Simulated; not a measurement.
# AlN: a test of stability by relaxation, part 4 of 4

The task, for AlN: break the symmetry and see whether a relaxation comes back.

DFT r2SCAN, scalar-relativistic, plane waves, PAW. Earlier steps stand in the parts before.

## 12. Relaxation of the disturbed structure

File input.yaml:

```yaml
crystal:
  lattice:
    - [3.0773956249, -0.000959241, -0.0011499718]
    - [-1.5395285394, 2.683382858, -0.0212041752]
    - [-0.0018428201, -0.0403001122, 5.0138650967]
  atoms:
    - { symbol: Al, position: [0.3938327523, 0.6584587025, 0.0093419863] }
    - { symbol: Al, position: [0.6992444927, 0.4195482218, 0.509634393] }
    - { symbol: "N", position: [0.2962389914, 0.6288822108, 0.407842178] }
    - { symbol: "N", position: [0.6106837636, 0.2931108649, 0.8431814426] }
basis:
  ecutwfc: 500
kpoints:
  mp_grid: { grid: [12, 12, 4] }
hamiltonian:
  xc: r2scan
scf:
  occupations: { method: gaussian, width: 0.05 }
output:
  forces: true
  stress: true
  eigenvalues: true
  write_density: true
  write_potential: true
  elf: true
  volumetric_format: npy
relax:
  adjacent_minimum: "off"
  f_tol: 0.01
  max_steps: 80
  cell: { stress_tol: 0.1 }
```

Run with:

```console
dft run input.yaml --threads 1 --pin off --max-ram 2560MiB --backend cpu --events-out ev --progress --plain --runs-dir out
```

Output:

```text
Warning: RAYON_NUM_THREADS=1 ignored (pool sized by the plan → 1); use --threads N
Engine: dft, aarch64-unknown-linux-gnu
Pseudopotentials: kind: paw
Pseudopotential: Al, paw, valence charge 3, recommended cutoff 500 eV (meta_gga), Al.paw
Pseudopotential: N, paw, valence charge 5, recommended cutoff 500 eV (meta_gga), N.paw
Functional definition: r2SCAN
  parameter k0 = 0.174
  parameter k1 = 0.065
  parameter a1 = 4.9479
  exchange = r2scan_x(k0 = k0, k1 = k1, a1 = a1)
  correlation = r2scan_c
Crystal: 4 atoms, lattice volume = 41.394 Å³
Basis set: ecut = 500 eV, 1085 PW (Γ), exchange–correlation on 96×96×160 points (64 copies of the dense FFT grid, shifted against one another)
Bands: 12, of which v1, the nominal top of the filled ones, is band 8 counted from 1 (7 counted from 0)
Symmetry: 1 space group operations
Space group: P1 (ITA 1), of the structure as read, at distance tolerance 3.5e-5 Å
k-points: 292 of 576 (time reversal used)
Non-local potential: Al, projectors of the file, l = 0: 2, l = 1: 2, l = 2: 1
Non-local potential: N, projectors of the file, l = 0: 2, l = 1: 2, l = 2: 1
PAW form: soft (Blöchl's): semilocal exchange-correlation on the pseudo side does not see the compensation charge
PAW frozen core: Al, regenerated for the run's functional (the file was generated under x = pbe(κ = 0.804, μ = 0.2195149727645171), c = pbe(β = 0.06672455060314922))
PAW frozen core: N, regenerated for the run's functional (the file was generated under x = pbe(κ = 0.804, μ = 0.2195149727645171), c = pbe(β = 0.06672455060314922))
PAW one-centre angular grid: Al, 302 points (default); XC on 160 Gauss nodes
PAW one-centre angular grid: N, 302 points (default); XC on 160 Gauss nodes
Initial density: superposition of atomic densities (neutral atoms: chi_scale 0, normalization atom), corrected by the library's trained network
Initial wavefunctions: pseudopotential atomic-orbital guess
Functional: x = r2scan, c = r2scan; τ floored in thin density (d = 2e-4 eV/Å³)
SCF iter   1: F=—  HF=-1854.833734 eV  |F-HF|=—  |Δ(HF+E_count)|=         —  Δρ=7.23e-3  dr2=2.61e-2  dr2_τ=3.56e-1  ethr=1.77e-3  ⟨swp⟩=5.9  Hψ=24076  notcnv=0
preconditioner: auto → none  [insulator: Δε(μ)=3.587 eV  Ē_g=13.738 eV  σ=0.050 eV  W_gap=1.00  n_scr=2 (ndim 8)  ℏωp=23.1 eV  f_vac=0.000  D(μ)=0.00/eV (n_scr^D=0)  ε∞_Penn≈3.8]
SCF iter   2: F=—  HF=-1854.966793 eV  |F-HF|=—  |Δ(HF+E_count)|=   1.33e-1  Δρ=4.85e-3  dr2=4.68e-3  dr2_τ=5.47e-4  ethr=1.63e-4  ⟨swp⟩=2.6  Hψ=9592  notcnv=0
SCF iter   3: F=—  HF=-1854.966699 eV  |F-HF|=—  |Δ(HF+E_count)|=   9.49e-5  Δρ=2.03e-3  dr2=1.11e-3  dr2_τ=8.35e-5  ethr=2.92e-5  ⟨swp⟩=2.2  Hψ=5259  notcnv=0
SCF iter   4: F=—  HF=-1854.966627 eV  |F-HF|=—  |Δ(HF+E_count)|=   7.17e-5  Δρ=3.56e-4  dr2=1.26e-4  dr2_τ=3.88e-6  ethr=6.93e-6  ⟨swp⟩=2.2  Hψ=5074  notcnv=0
SCF iter   5: F=—  HF=-1854.966595 eV  |F-HF|=—  |Δ(HF+E_count)|=   3.23e-5  Δρ=5.76e-5  dr2=1.66e-6  dr2_τ=5.30e-8  ethr=7.90e-7  ⟨swp⟩=2.5  Hψ=5011  notcnv=0
SCF iter   6: F=—  HF=-1854.966595 eV  |F-HF|=—  |Δ(HF+E_count)|=   1.45e-7  Δρ=2.84e-5  dr2=3.62e-7  dr2_τ=3.73e-8  ethr=1.04e-8  ⟨swp⟩=2.1  Hψ=5259  notcnv=0
SCF iter   7: F=-1854.966595 eV  HF=-1854.966595 eV  |F-HF|=6.37e-10  |Δ(HF+E_count)|=   4.79e-8  Δρ=7.26e-6  dr2=1.72e-8  dr2_τ=1.03e-9  ethr=6.25e-10  ⟨swp⟩=8.9  Hψ=24214  notcnv=0
SCF 1 converged in 7 iterations: F = -1854.966595 eV  dr2 = 1.72e-8
relax step   1: F+E_penalty+E_count = -1854.96659460 eV  Δ(F+E_penalty+E_count) = +0.000e0 eV  max|allowed force component| = 5.491e0 eV/Å  Δτ_max = 0.0000 Å  P = +15.565 GPa  Ω = 41.394 Å³  (7 SCF iters, dr2 threshold 1.00e-7 eV, accepted)
Crystal: 4 atoms, lattice volume = 42.008 Å³
Basis set: ecut = 500 eV, 1083 PW (Γ), exchange–correlation on 96×96×160 points (64 copies of the dense FFT grid, shifted against one another)
Initial density: handed on by an earlier stage of this run
Initial wavefunctions: those handed on with the density
iter 1 solved again at ethr=1.74e-3 eV; its pass at ethr=3.10e-3 eV (dr2=2.78e-1 eV) is discarded
SCF iter   1: F=—  HF=-1856.235819 eV  |F-HF|=—  |Δ(HF+E_count)|=         —  Δρ=2.02e-2  dr2=2.78e-1  dr2_τ=7.37e-1  ethr=1.74e-3  ⟨swp⟩=1.0  Hψ=26822  notcnv=0
preconditioner: auto → none  [insulator: Δε(μ)=4.125 eV  Ē_g=13.882 eV  σ=0.050 eV  W_gap=1.00  n_scr=4 (ndim 8)  ℏωp=22.9 eV  f_vac=0.000  D(μ)=0.00/eV (n_scr^D=0)  ε∞_Penn≈3.7]
SCF iter   2: F=—  HF=-1856.235143 eV  |F-HF|=—  |Δ(HF+E_count)|=   6.76e-4  Δρ=7.25e-3  dr2=3.20e-2  dr2_τ=1.61e-3  ethr=1.74e-3  ⟨swp⟩=2.1  Hψ=6389  notcnv=0
SCF iter   3: F=—  HF=-1856.228285 eV  |F-HF|=—  |Δ(HF+E_count)|=   6.86e-3  Δρ=4.10e-3  dr2=3.89e-3  dr2_τ=2.48e-4  ethr=2.00e-4  ⟨swp⟩=2.0  Hψ=6045  notcnv=0
SCF iter   4: F=—  HF=-1856.229337 eV  |F-HF|=—  |Δ(HF+E_count)|=   1.05e-3  Δρ=1.28e-3  dr2=4.26e-4  dr2_τ=2.96e-5  ethr=2.43e-5  ⟨swp⟩=2.0  Hψ=5838  notcnv=0
SCF iter   5: F=—  HF=-1856.229398 eV  |F-HF|=—  |Δ(HF+E_count)|=   6.08e-5  Δρ=3.09e-4  dr2=2.64e-5  dr2_τ=6.77e-6  ethr=2.66e-6  ⟨swp⟩=2.0  Hψ=5232  notcnv=0
SCF iter   6: F=—  HF=-1856.229404 eV  |F-HF|=—  |Δ(HF+E_count)|=   5.89e-6  Δρ=6.44e-5  dr2=7.64e-7  dr2_τ=6.76e-8  ethr=1.65e-7  ⟨swp⟩=2.3  Hψ=5805  notcnv=0
SCF iter   7: F=-1856.229404 eV  HF=-1856.229405 eV  |F-HF|=2.70e-7  |Δ(HF+E_count)|=   8.15e-7  Δρ=2.95e-5  dr2=3.62e-7  dr2_τ=4.76e-8  ethr=2.50e-9  ⟨swp⟩=9.1  Hψ=26276  notcnv=0
SCF 2 converged in 7 iterations: F = -1856.229404 eV  dr2 = 3.62e-7
relax step   2: F+E_penalty+E_count = -1856.22940444 eV  Δ(F+E_penalty+E_count) = -1.263e0 eV  max|allowed force component| = 2.451e0 eV/Å  Δτ_max = 0.1537 Å  P = +4.979 GPa  Ω = 42.008 Å³  energy of the carried Pulay correction = -1.690e-4 eV  (7 SCF iters, dr2 threshold 4.00e-7 eV, accepted)
Crystal: 4 atoms, lattice volume = 41.623 Å³
Basis set: ecut = 500 eV, 1087 PW (Γ), exchange–correlation on 96×96×160 points (64 copies of the dense FFT grid, shifted against one another)
iter 1 solved again at ethr=1.81e-3 eV; its pass at ethr=3.10e-3 eV (dr2=2.90e-1 eV) is discarded
SCF iter   1: F=—  HF=-1857.041623 eV  |F-HF|=—  |Δ(HF+E_count)|=         —  Δρ=2.35e-2  dr2=2.91e-1  dr2_τ=7.05e-1  ethr=1.81e-3  ⟨swp⟩=1.0  Hψ=26412  notcnv=0
preconditioner: auto → none  [insulator: Δε(μ)=4.779 eV  Ē_g=14.138 eV  σ=0.050 eV  W_gap=1.00  n_scr=2 (ndim 8)  ℏωp=23.0 eV  f_vac=0.000  D(μ)=0.00/eV (n_scr^D=0)  ε∞_Penn≈3.7]
SCF iter   2: F=—  HF=-1856.973113 eV  |F-HF|=—  |Δ(HF+E_count)|=   6.85e-2  Δρ=8.14e-3  dr2=2.84e-2  dr2_τ=1.52e-3  ethr=1.81e-3  ⟨swp⟩=2.3  Hψ=6432  notcnv=0
SCF iter   3: F=—  HF=-1856.968846 eV  |F-HF|=—  |Δ(HF+E_count)|=   4.27e-3  Δρ=3.44e-3  dr2=4.14e-3  dr2_τ=2.64e-4  ethr=1.78e-4  ⟨swp⟩=2.2  Hψ=6338  notcnv=0
SCF iter   4: F=—  HF=-1856.968999 eV  |F-HF|=—  |Δ(HF+E_count)|=   1.53e-4  Δρ=1.21e-3  dr2=2.94e-4  dr2_τ=2.52e-5  ethr=2.59e-5  ⟨swp⟩=2.2  Hψ=5043  notcnv=0
SCF iter   5: F=—  HF=-1856.969158 eV  |F-HF|=—  |Δ(HF+E_count)|=   1.58e-4  Δρ=6.46e-4  dr2=1.91e-4  dr2_τ=2.64e-5  ethr=1.84e-6  ⟨swp⟩=2.0  Hψ=5744  notcnv=0
SCF iter   6: F=—  HF=-1856.969111 eV  |F-HF|=—  |Δ(HF+E_count)|=   4.67e-5  Δρ=6.03e-5  dr2=7.16e-7  dr2_τ=6.64e-8  ethr=1.19e-6  ⟨swp⟩=2.5  Hψ=5342  notcnv=0
SCF iter   7: F=-1856.969111 eV  HF=-1856.969111 eV  |F-HF|=2.69e-8  |Δ(HF+E_count)|=   5.57e-7  Δρ=1.44e-5  dr2=3.92e-8  dr2_τ=7.74e-9  ethr=2.50e-9  ⟨swp⟩=9.2  Hψ=26139  notcnv=0
SCF 3 converged in 7 iterations: F = -1856.969111 eV  dr2 = 3.92e-8
relax step   3: F+E_penalty+E_count = -1856.96911146 eV  Δ(F+E_penalty+E_count) = -7.397e-1 eV  max|allowed force component| = 2.942e-2 eV/Å  Δτ_max = 0.1664 Å  P = -0.103 GPa  Ω = 41.623 Å³  energy of the carried Pulay correction = -6.335e-5 eV  (7 SCF iters, dr2 threshold 4.00e-7 eV, accepted)
Crystal: 4 atoms, lattice volume = 41.615 Å³
iter 1 solved again at ethr=2.22e-6 eV; its pass at ethr=3.10e-3 eV (dr2=3.55e-4 eV) is discarded
SCF iter   1: F=—  HF=-1856.970447 eV  |F-HF|=—  |Δ(HF+E_count)|=         —  Δρ=1.00e-3  dr2=4.01e-4  dr2_τ=1.73e-3  ethr=2.22e-6  ⟨swp⟩=2.0  Hψ=24425  notcnv=0
preconditioner: auto → none  [insulator: Δε(μ)=4.882 eV  Ē_g=14.179 eV  σ=0.050 eV  W_gap=1.00  n_scr=2 (ndim 8)  ℏωp=23.0 eV  f_vac=0.000  D(μ)=0.00/eV (n_scr^D=0)  ε∞_Penn≈3.6]
SCF iter   2: F=—  HF=-1856.970323 eV  |F-HF|=—  |Δ(HF+E_count)|=   1.24e-4  Δρ=4.95e-4  dr2=7.11e-5  dr2_τ=2.41e-6  ethr=2.22e-6  ⟨swp⟩=2.1  Hψ=5837  notcnv=0
SCF iter   3: F=—  HF=-1856.970327 eV  |F-HF|=—  |Δ(HF+E_count)|=   4.09e-6  Δρ=1.05e-4  dr2=3.63e-6  dr2_τ=4.79e-7  ethr=4.44e-7  ⟨swp⟩=2.3  Hψ=5922  notcnv=0
SCF iter   4: F=—  HF=-1856.970327 eV  |F-HF|=—  |Δ(HF+E_count)|=   3.22e-7  Δρ=5.69e-5  dr2=1.25e-6  dr2_τ=1.76e-7  ethr=2.50e-9  ⟨swp⟩=9.9  Hψ=27931  notcnv=0
SCF iter   5: F=-1856.970327 eV  HF=-1856.970327 eV  |F-HF|=6.80e-8  |Δ(HF+E_count)|=   1.47e-7  Δρ=2.01e-5  dr2=1.43e-7  dr2_τ=7.79e-9  ethr=2.50e-9  ⟨swp⟩=5.5  Hψ=19825  notcnv=0
SCF 4 converged in 5 iterations: F = -1856.970327 eV  dr2 = 1.43e-7
relax step   4: F+E_penalty+E_count = -1856.97032687 eV  Δ(F+E_penalty+E_count) = -1.215e-3 eV  max|allowed force component| = 8.202e-3 eV/Å  Δτ_max = 0.0073 Å  P = +0.010 GPa  Ω = 41.615 Å³  energy of the carried Pulay correction = -6.112e-5 eV  (5 SCF iters, dr2 threshold 4.00e-7 eV, accepted)
iter 1 solved again at ethr=1.91e-8 eV; its pass at ethr=3.10e-3 eV (dr2=3.05e-6 eV) is discarded
SCF iter   1: F=—  HF=-1856.970345 eV  |F-HF|=—  |Δ(HF+E_count)|=         —  Δρ=8.93e-5  dr2=3.55e-6  dr2_τ=1.35e-5  ethr=1.91e-8  ⟨swp⟩=2.0  Hψ=23694  notcnv=0
preconditioner: auto → none  [insulator: Δε(μ)=4.879 eV  Ē_g=14.178 eV  σ=0.050 eV  W_gap=1.00  n_scr=2 (ndim 8)  ℏωp=23.0 eV  f_vac=0.000  D(μ)=0.00/eV (n_scr^D=0)  ε∞_Penn≈3.6]
SCF iter   2: F=—  HF=-1856.970344 eV  |F-HF|=—  |Δ(HF+E_count)|=   9.95e-7  Δρ=3.95e-5  dr2=5.53e-7  dr2_τ=2.26e-8  ethr=1.91e-8  ⟨swp⟩=2.6  Hψ=5928  notcnv=0
SCF iter   3: F=—  HF=-1856.970344 eV  |F-HF|=—  |Δ(HF+E_count)|=   1.64e-8  Δρ=1.54e-5  dr2=8.94e-8  dr2_τ=1.41e-8  ethr=3.46e-9  ⟨swp⟩=2.7  Hψ=5611  notcnv=0
SCF iter   4: F=-1856.970344 eV  HF=-1856.970344 eV  |F-HF|=1.21e-10  |Δ(HF+E_count)|=   1.38e-8  Δρ=5.09e-6  dr2=6.32e-9  dr2_τ=7.09e-10  ethr=2.01e-10  ⟨swp⟩=7.1  Hψ=18051  notcnv=0
SCF 5 converged in 4 iterations: F = -1856.970344 eV  dr2 = 6.32e-9
relax step   5: F+E_penalty+E_count = -1856.97034435 eV  Δ(F+E_penalty+E_count) = -1.748e-5 eV  max|allowed force component| = 3.216e-4 eV/Å  Δτ_max = 0.0006 Å  P = -0.002 GPa  Ω = 41.615 Å³  energy of the carried Pulay correction = -6.127e-5 eV  (4 SCF iters, dr2 threshold 3.21e-8 eV, accepted)
Initial wavefunctions: pseudopotential atomic-orbital guess (no wavefunctions were taken with the density)
iter 1 solved again at ethr=5.48e-9 eV; its pass at ethr=3.10e-3 eV (dr2=8.77e-7 eV) is discarded
SCF iter   1: F=—  HF=-1856.970395 eV  |F-HF|=—  |Δ(HF+E_count)|=         —  Δρ=3.34e-5  dr2=3.57e-8  dr2_τ=9.87e-8  ethr=5.48e-9  ⟨swp⟩=3.5  Hψ=34290  notcnv=0
SCF iter   2: F=—  HF=-1856.970396 eV  |F-HF|=—  |Δ(HF+E_count)|=   7.77e-7  Δρ=1.65e-5  dr2=8.37e-9  dr2_τ=2.03e-8  ethr=2.23e-10  ⟨swp⟩=2.0  Hψ=5543  notcnv=0
SCF iter   3: F=—  HF=-1856.970396 eV  |F-HF|=—  |Δ(HF+E_count)|=   2.24e-7  Δρ=4.22e-6  dr2=5.34e-9  dr2_τ=1.19e-9  ethr=5.23e-11  ⟨swp⟩=2.0  Hψ=5840  notcnv=0
SCF iter   4: F=-1856.970396 eV  HF=-1856.970396 eV  |F-HF|=1.51e-10  |Δ(HF+E_count)|=   4.13e-9  Δρ=5.35e-7  dr2=2.15e-11  dr2_τ=1.51e-11  ethr=1.00e-12  ⟨swp⟩=4.5  Hψ=17700  notcnv=0
SCF 6 converged in 4 iterations: F = -1856.970396 eV  dr2 = 2.15e-11
relax step   6: F+E_penalty+E_count = -1856.97039591 eV  Δ(F+E_penalty+E_count) = -5.156e-5 eV  max|allowed force component| = 4.404e-4 eV/Å  Δτ_max = 0.0000 Å  P = -0.008 GPa  Ω = 41.615 Å³  stress off target by 1.03e-2 GPa  SCF on the basis re-selected at this cell (its energy is not comparable with the rows above)  (4 SCF iters)
basis re-selected at this cell: Δ(F+E_penalty+E_count) = -5.156e-5 eV, ΔP = -0.006 GPa vs the last step (what re-selecting the basis moved, of the pressure what is left beyond the Pulay correction that the steps carried, after the strain that the cell walked since its last selection, with what the two solves' SCF thresholds leave and, on support functions, any second-order correction that the steps lacked; it is no measure of the basis error at this ecutwfc). This SCF's stress stands 1.03e-2 GPa from its target on what of the cell is left free (relax.cell.stress_tol is 1.00e-1 GPa) and its largest allowed force component is 4.40e-4 eV/Å (relax.f_tol is 1.00e-2 eV/Å): within both
SCF converged after 4 iterations
Free energy (F): -1856.970396 eV
Harris-Foulkes:  -1856.970396 eV  (|F-HF|=1.51e-10)
Internal energy: -1856.970396 eV  (E = F + TS)
E sigma→0 (E₀):  -1856.970396 eV
Fermi energy:    9.367888 eV
--- Per-component energies (eV) ---
  E_band       = 23.140200
  E_kinetic    = 321.362707
  E_local      = -448.708580  (includes V_loc(G=0)·N_el)
  E_nonlocal   = 108.521589
  E_hartree    = 157.353145
  E_xc         = -197.823105
  E_vxc        = -238.487374  (∫ρ·V_xc dr)
  E_paw        = -1204.935136  (= ΣΔE_a)
  E_vpaw       = -47.057492  (= ΣTr[D̂ρ^β])
  E_aug_tail   = 0.000038  (compensation charges beyond the density's cutoff)
  E_vtau       = 12.803032  (kinetic-family band-sum trace: ∫τ·v_τ [+ j·A + Jᵃ·Aᵃ] dr)
  E_ewald      = -592.561709
  E_core_change = -0.179345  (= ΣΔE_core)
  E_smearing   = -0.000000  (= −TS)
  E_closure    = -0.000000  (closes the sum)
  Σ components = -1856.970396   (vs F -1856.970396, Δ=0.00e0)
--- Forces (eV/Å), atoms counted from 1 ---
  atom   1  Al    -0.00003690    -0.00010315    -0.00016554
  atom   2  Al    -0.00004063     0.00002083    -0.00016924
  atom   3  N      0.00031072    -0.00006019     0.00017184
  atom   4  N     -0.00023315     0.00014040     0.00053285
  max |Σ_I F_I| component: 3.70e-4 eV/Å
--- Stress (GPa, compression-positive) ---
       -0.007716      -0.002310       0.000573
       -0.002310      -0.008154      -0.000012
        0.000573      -0.000012      -0.007143
  P = ⅓ Tr σ = -0.0077 GPa (-0.077 kbar)
--- Band table (eV; the first three rows and the last of 292) ---
  k-point 0: bands = ["-9.0532", "-6.9391", "0.8596", "6.0423", "6.0427", "6.7050", "6.7051", "6.9283", "11.8075", "14.4545", "18.5283", "18.9800"]
  k-point 1: bands = ["-8.8155", "-7.3553", "1.6574", "5.7217", "6.1346", "6.1349", "6.6031", "6.6033", "12.7787", "14.5529", "18.1803", "18.9368"]
  k-point 2: bands = ["-8.1666", "-8.1665", "3.5515", "3.5515", "6.3641", "6.3641", "6.3643", "6.3643", "14.1581", "14.1582", "18.2450", "18.2452"]
  k-point 291: bands = ["-6.7469", "-6.7469", "1.2652", "1.2652", "5.4271", "5.4271", "5.5337", "5.5337", "12.9276", "12.9276", "17.0835", "17.0837"]
--- Relaxed structure (5 steps of the walk, 5 accepted, 1 SCFs on fresh bases) ---
  F+E_penalty+E_count = -1856.97039591 eV   max|allowed force component| = 4.404e-4 eV/Å   (the final SCF, on the basis selected at the relaxed cell)
  cell:  # Å, volume = 41.6153 Å³
    - [3.1067571955235276, 3.849135996777579e-5, -8.24185971202312e-6]
    - [-1.5533449785029474, 2.690524417366487, 3.077837913988829e-6]
    - [-1.392189303565613e-5, -1.9349736087512226e-6, 4.978581273023908]
  atoms:
    - { symbol: Al, position: [0.3333409880037583, 0.6666679725140714, 0.0016961150444990618] }
    - { symbol: Al, position: [0.666660935823405, 0.3333331027148334, 0.5016961748663229] }
    - { symbol: N, position: [0.33331924725827844, 0.6666689312628572, 0.38330513721999965] }
    - { symbol: N, position: [0.6666788289145574, 0.33332999350823755, 0.8833025727691778] }
```

Wall time 3.6 min (1 thread of Arm Neoverse V2, shared host); peak memory 0.61 GiB.

The steps of the relaxation:

```
step  E - E(step 1) (eV/cell)  largest force component (eV/Å)  pressure (GPa)  volume (Å³)
   1                   0.0000                          5.4908           15.57        41.39
   2                  -1.2628                          2.4506            4.98        42.01
   3                  -2.0025                          0.0294           -0.10        41.62
   4                  -2.0037                          0.0082            0.01        41.61
   5                  -2.0037                          0.0003            0.00        41.62
   6                  -2.0038                          0.0004           -0.01        41.62
```

Step 1 is the start. Step 6 repeats the geometry before it on a plane-wave basis chosen anew for that cell, so its energy need not be comparable with the rows above.

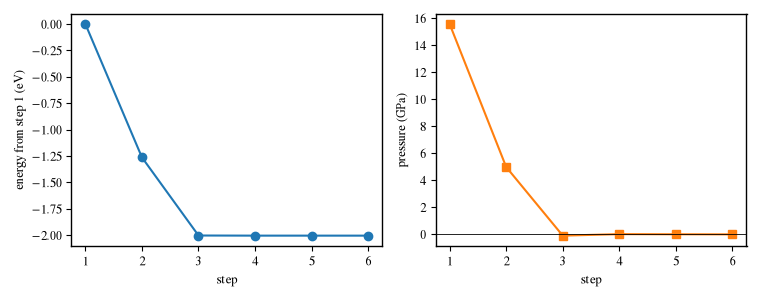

Energy and pressure along the relaxation.

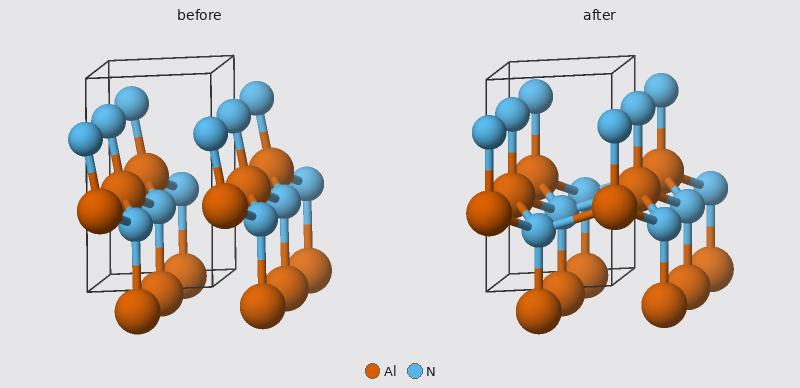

The structure before (left) and after (right) the relaxation, drawn at the same scale.

|  | before | after | change |
| --- | --- | --- | --- |
| a (Å) | 3.077 | 3.107 | +1.0 % |
| b (Å) | 3.094 | 3.107 | +0.4 % |
| c (Å) | 5.014 | 4.979 | -0.7 % |
| α (°) | 90.78 | 90.00 | -0.9 % |
| β (°) | 90.04 | 90.00 | 0.0 % |
| γ (°) | 119.86 | 120.00 | +0.1 % |
| volume (Å³/atom) | 10.35 | 10.40 | +0.5 % |
| shortest distance (Å) | 1.697 | 1.888 | +11.2 % |
| space group (0.01 Å) | P1 | P6_3mc | changed |

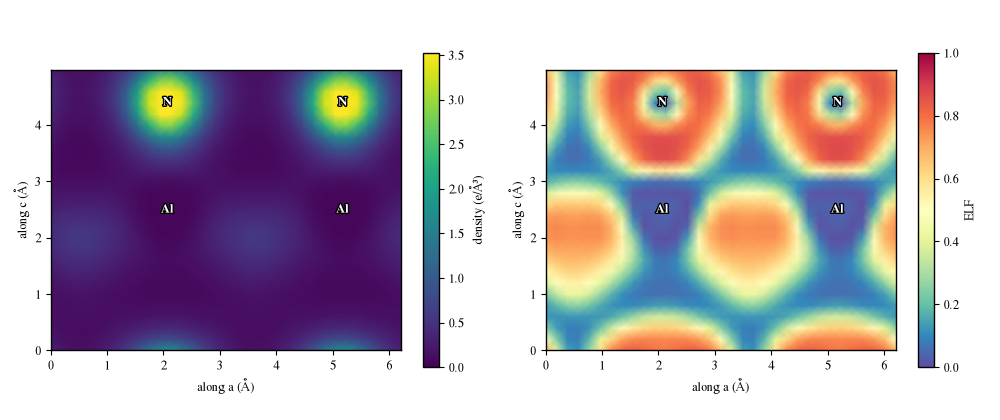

Density (left) and ELF (right) in a lattice plane of the grid's cell (edges 3.11 and 4.98 Å, at 0.333 of the third edge), which holds Al and N. Only atoms in the plane are labelled. Both are smooth fields of the valence electrons: close to the nuclei they are not physical.

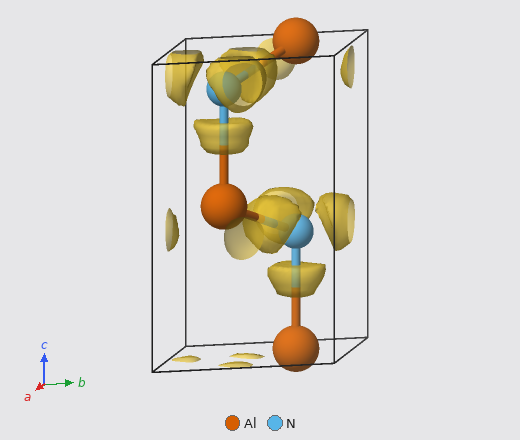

Surface of ELF = 0.83, drawn in one cell.

Outside the cores ELF peaks at 0.89 on the N–Al line, 0.8 Å from N.

## 13. Results

What follows sums up all 4 parts. Changes of volume or cell count from the first structure of part 1.

```
                                                                                                                           quantity                                        value
                                                                  cost of the disturbance (test of stability by relaxation, step 5)                              1713.4 meV/atom
                                                end of the relaxation, from the reference (test of stability by relaxation, step 5)                                +0.0 meV/atom
                                                                        final space group (test of stability by relaxation, step 5)  P6_3mc (tolerance 0.05 Å; reference P6_3mc)
                                                                            volume change (test of stability by relaxation, step 5)                                      +0.02 %
                                                                  cost of the disturbance (test of stability by relaxation, step 9)                               501.0 meV/atom
                                                end of the relaxation, from the reference (test of stability by relaxation, step 9)                                -0.0 meV/atom
                                                                        final space group (test of stability by relaxation, step 9)  P6_3mc (tolerance 0.05 Å; reference P6_3mc)
                                                                            volume change (test of stability by relaxation, step 9)                                      +0.01 %
                                                                           step 3, run with mp_grid.grid [8, 3, 5] (against step 2)                      converged, 7 SCF cycles
step 11, run with occupations.method methfessel_paxton, occupations.width 0.15, accuracy medium, ecutwfc left out (against step 10)                                 0.0 meV/atom
```

**Reading.** Test of stability by relaxation, step 5: the relaxation returns to the undisturbed structure, within 1.5 meV/atom: a sign of a true local minimum against this disturbance. Test of stability by relaxation, step 9: it comes back to the reference (within 1.5 meV/atom), so the structure resists this disturbance. Where forces pass 15 eV/Å atoms stand far too close, the PAW spheres overlap strongly and those numbers are rough. A measured lattice constant a of AlN is 3.11197 Å (a printed reference work, monograph); the calculated 3.107 Å misses it by -0.2 %. That is the cell relaxed with r2SCAN. Against the measured lattice constant c of AlN, 4.9808 Å (quoted in “Self-assembly of well-separated AlN nanowires directly on sputtered metallic TiN films”, 2019, arxiv:1910.07391), the calculated 4.979 Å is off by 0.0 %. The calculation is for a static lattice.
